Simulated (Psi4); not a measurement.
# C2H2Cl2 (trans-1,2-dichloroethylene) at B2PLYP/cc-pVDZ (density fitting, density fitting for correlation, sweep point 7)

What is the vertical ionisation energy of C2H2Cl2 (trans-1,2-dichloroethylene) at B2PLYP/cc-pVDZ (density fitting, density fitting for correlation, sweep point 7)? 

The calculation is run with Psi4 1.11.

4 further runs of the same task are left out: 4 set aside as unsound or not needed.

**What is known from experiment.**

Q: How strongly does each isomer bind a positron?
A: Resonant annihilation in low-pressure gas gives binding energies of 66 ± 10 meV for the cis isomer and 14 ± 3 meV for the trans isomer [1]. The cis error bar is large because of additional uncertainties in the measurement [1].

Q: What is the dipole moment?
A: Reference works give 1.90 D [2] and 1.89 D [3] for the cis isomer. In the trans isomer the dipole vanishes by symmetry.

Q: What is the polarisability?
A: A reference work gives a mean electronic polarisability of 7.78 × 10⁻²⁴ cm³ [5]. This is an older value and not a fine test of a calculation.

Q: Where does ionisation begin?
A: Photoelectron spectra taken at 22.3 eV show signal from about 9.5 eV for both isomers, due to ionisation into the X state of the cation [4]. This onset lies below the vertical ionisation energy, which is what a calculation at the fixed neutral geometry gives.

Q: Where does the molecule absorb in the ultraviolet?
A: The broad absorption peaks near 190 nm (6.5 eV) for cis and near 200 nm (6.2 eV) for trans, as quoted from earlier work [4]. Its assignment to a π → π* transition draws on calculated excitation energies [4]. A band maximum is only an approximate measure of the vertical excitation energy.

Sources

[1] "Effect of chlorination on positron binding to hydrocarbons: experiment and theory" (2021, arXiv:2104.05338)
[2] a printed reference work, on selected electric dipole moments of small molecules
[3] a printed reference work, on dipole moments and molecular geometry
[4] "Ultrafast photochemical processes in 1,2-dichloroethene measured with a universal XUV probe" (2024, doi:10.1039/d4cp02952f)
[5] a printed reference work, on dielectric and polar properties of organic molecules

This is context; the session makes no direct comparison.

## 1. The structure to begin with

The species is C2H2Cl2 (6 atoms), meant as a singlet with charge 0. SMILES: `Cl/C=C/Cl`. The shape is that of a PBE0-D4/def2-TZVP optimisation.

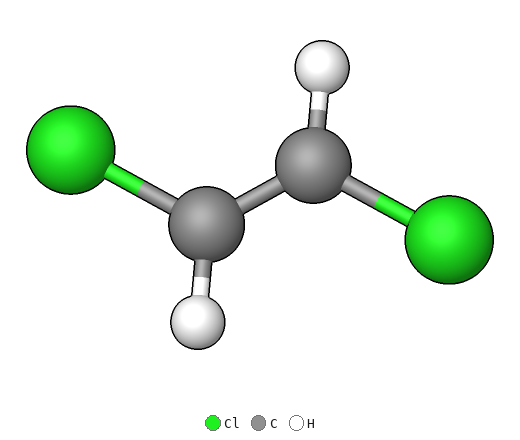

Viewed from a chosen angle; chlorine green, carbon grey, hydrogen white.

## 2. The energy at B2PLYP/cc-pVDZ (density fitting, density fitting for correlation, sweep point 7)

Contents of job.in:

```
memory 1.6 GB

molecule mol {
  0 1
  Cl     3.26213972    -0.50595527     2.32457100
  C      1.15940367    -0.44436910    -0.13796890
  C     -1.15942257     0.44435020     0.13793111
  Cl    -3.26219641     0.50595527    -2.32451431
  H      1.87855784    -1.18102214    -1.90376679
  H     -1.87848225     1.18100324     1.90376679
  units au
  symmetry c1
}

set basis cc-pVDZ
set puream true
set scf_type df
set dft_radial_points 99
set dft_spherical_points 590
set num_frozen_docc 12
set d_convergence 1e-10
set e_convergence 1e-10

energy_value, wavefunction = energy("b2plyp", return_wfn=True)
```

The run is started by

```
$ psi4 -i job.in -o job.out -n 1
```

job.out:

```text
[...]
  Running in c1 symmetry.
[...]
  Nuclear repulsion =  176.654995028988395
[...]
  Multiplicity = 1
[...]
  Nalpha       = 24
  Nbeta        = 24
[...]
    Number of basis functions: 74
[...]
   @DF-RKS iter   1:  -997.17967227313034   -1.18101e-01   4.29836e-03 DIIS/ADIIS
[...]
   @DF-RKS iter  13:  -997.23988860265888   -3.41061e-13   3.93723e-11 DIIS
[...]
    Orbital Energies [Eh]
    ---------------------
    Doubly Occupied:
       1A   -102.936450     2A   -102.936447     3A    -10.703773
       4A    -10.702515     5A     -9.933772     6A     -9.933751
       7A     -7.573627     8A     -7.573624     9A     -7.566402
      10A     -7.566399    11A     -7.566194    12A     -7.566191
      13A     -1.030749    14A     -0.987801    15A     -0.844073
      16A     -0.684134    17A     -0.560398    18A     -0.558063
      19A     -0.469874    20A     -0.462892    21A     -0.413137
      22A     -0.387333    23A     -0.382302    24A     -0.301914
[...]
  @DF-RKS Final Energy:  -997.23988860265888
   => Energetics <=
    Nuclear Repulsion Energy =            176.6549950289883952
    One-Electron Energy =               -1725.3172238427364391
    Two-Electron Energy =                 583.8983220644744279
    DFT Exchange-Correlation Energy =     -32.4759818533853277
    Empirical Dispersion Energy =           0.0000000000000000
    VV10 Nonlocal Energy =                  0.0000000000000000
    Total Energy =                       -997.2398886026588798
[...]
 Multipole Moments:
 ------------------------------------------------------------------------------------
     Multipole            Electronic (a.u.)      Nuclear  (a.u.)        Total (a.u.)
 ------------------------------------------------------------------------------------
 L = 1.  Multiply by 2.5417464519 to convert [e a0] to [Debye]
 Dipole X            :         -0.0000884            0.0000655           -0.0000229
 Dipole Y            :          0.0000122           -0.0000093            0.0000029
 Dipole Z            :         -0.0000089           -0.0000278           -0.0000367
 Magnitude           :                                                    0.0000434
[...]
```

Run time: 14 s. Hardware: 1 thread of Intel Xeon at 2.70GHz, shared host; peak memory 0.91 GiB.

## 3. The doublet cation, same level

Contents of calc.dat:

```
memory 1600 mb

molecule system {
  1 2
  Cl     3.26213972    -0.50595527     2.32457100
  C      1.15940367    -0.44436910    -0.13796890
  C     -1.15942257     0.44435020     0.13793111
  Cl    -3.26219641     0.50595527    -2.32451431
  H      1.87855784    -1.18102214    -1.90376679
  H     -1.87848225     1.18100324     1.90376679
  units bohr
  symmetry c1
}

set basis cc-pVDZ
set reference uks
set puream true
set scf_type df
set dft_radial_points 99
set dft_spherical_points 590
set num_frozen_docc 12
set d_convergence 1e-10
set e_convergence 1e-10
set maxiter 100

energy_value, wavefunction = energy("b2plyp", return_wfn=True)
```

The run is started by

```
$ psi4 -i calc.dat -o calc.out -n 1
```

calc.out:

```text
[...]
  Running in c1 symmetry.
[...]
  Nuclear repulsion =  176.654995028988395
[...]
  Multiplicity = 2
[...]
  Nalpha       = 24
  Nbeta        = 23
[...]
    Number of basis functions: 74
[...]
   @DF-UKS iter   1:  -996.86003675187226    2.01534e-01   3.06699e-03 DIIS/ADIIS
[...]
   @DF-UKS iter  17:  -996.89716555872440    0.00000e+00   9.54051e-11 DIIS
[...]
   @S^2 Observed:                7.565296612E-01
[...]
    Orbital Energies [Eh]
    ---------------------
    Alpha Occupied:
       1A   -103.198068     2A   -103.198065     3A    -10.989487
       4A    -10.988191     5A    -10.192822     6A    -10.192801
       7A     -7.831550     8A     -7.831547     9A     -7.830298
      10A     -7.830294    11A     -7.823210    12A     -7.823207
      13A     -1.298466    14A     -1.241051    15A     -1.119498
      16A     -0.938722    17A     -0.816530    18A     -0.814570
      19A     -0.733318    20A     -0.716132    21A     -0.666197
      22A     -0.624943    23A     -0.621252    24A     -0.575099
    Alpha Virtual:
      25A     -0.228102    26A     -0.160809    27A     -0.108104
[...]
  @DF-UKS Final Energy:  -996.89716555872440
   => Energetics <=
    Nuclear Repulsion Energy =            176.6549950289883952
    One-Electron Energy =               -1713.0809536232031860
    Two-Electron Energy =                 571.8322682557057988
    DFT Exchange-Correlation Energy =     -32.3034752202153825
    Empirical Dispersion Energy =           0.0000000000000000
    VV10 Nonlocal Energy =                  0.0000000000000000
    Total Energy =                       -996.8971655587243959
[...]
 Multipole Moments:
 ------------------------------------------------------------------------------------
     Multipole            Electronic (a.u.)      Nuclear  (a.u.)        Total (a.u.)
 ------------------------------------------------------------------------------------
 L = 1.  Multiply by 2.5417464519 to convert [e a0] to [Debye]
 Dipole X            :         -0.0000813            0.0000655           -0.0000159
 Dipole Y            :          0.0000095           -0.0000093            0.0000002
 Dipole Z            :         -0.0000170           -0.0000278           -0.0000448
 Magnitude           :                                                    0.0000475
[...]
```

Run time: 23 s. Hardware: 1 thread of Intel Xeon at 2.70GHz, shared host; peak memory 0.91 GiB.

## 4. What came out

At B2PLYP/cc-pVDZ (density fitting, density fitting for correlation, sweep point 7), 12 core orbitals frozen:

| quantity | value |
| --- | --- |
| singlet C2H2Cl2: total energy | -997.41769 Eh |
| singlet C2H2Cl2: HOMO energy (SCF part's orbitals) | -8.22 eV |
| singlet C2H2Cl2: LUMO energy (SCF part's orbitals) | 1.14 eV |
| singlet C2H2Cl2: HOMO–LUMO gap (SCF part's orbitals) | 9.35 eV |
| doublet cation: total energy | -997.07034 Eh |
| doublet cation: HOMO energy (SCF part's orbitals) (highest over α and β) | -15.65 eV |
| doublet cation: LUMO energy (SCF part's orbitals) (lowest over α and β) | -10.43 eV |
| doublet cation: ⟨S²⟩ | 0.757 |
| vertical ionisation energy (to the doublet cation) | 9.452 eV |

In words: Removing an electron at fixed nuclei costs 9.45 eV (912 kJ/mol). −ε(HOMO) before ionisation, 8.22 eV, is 1.24 eV below this ionisation energy.
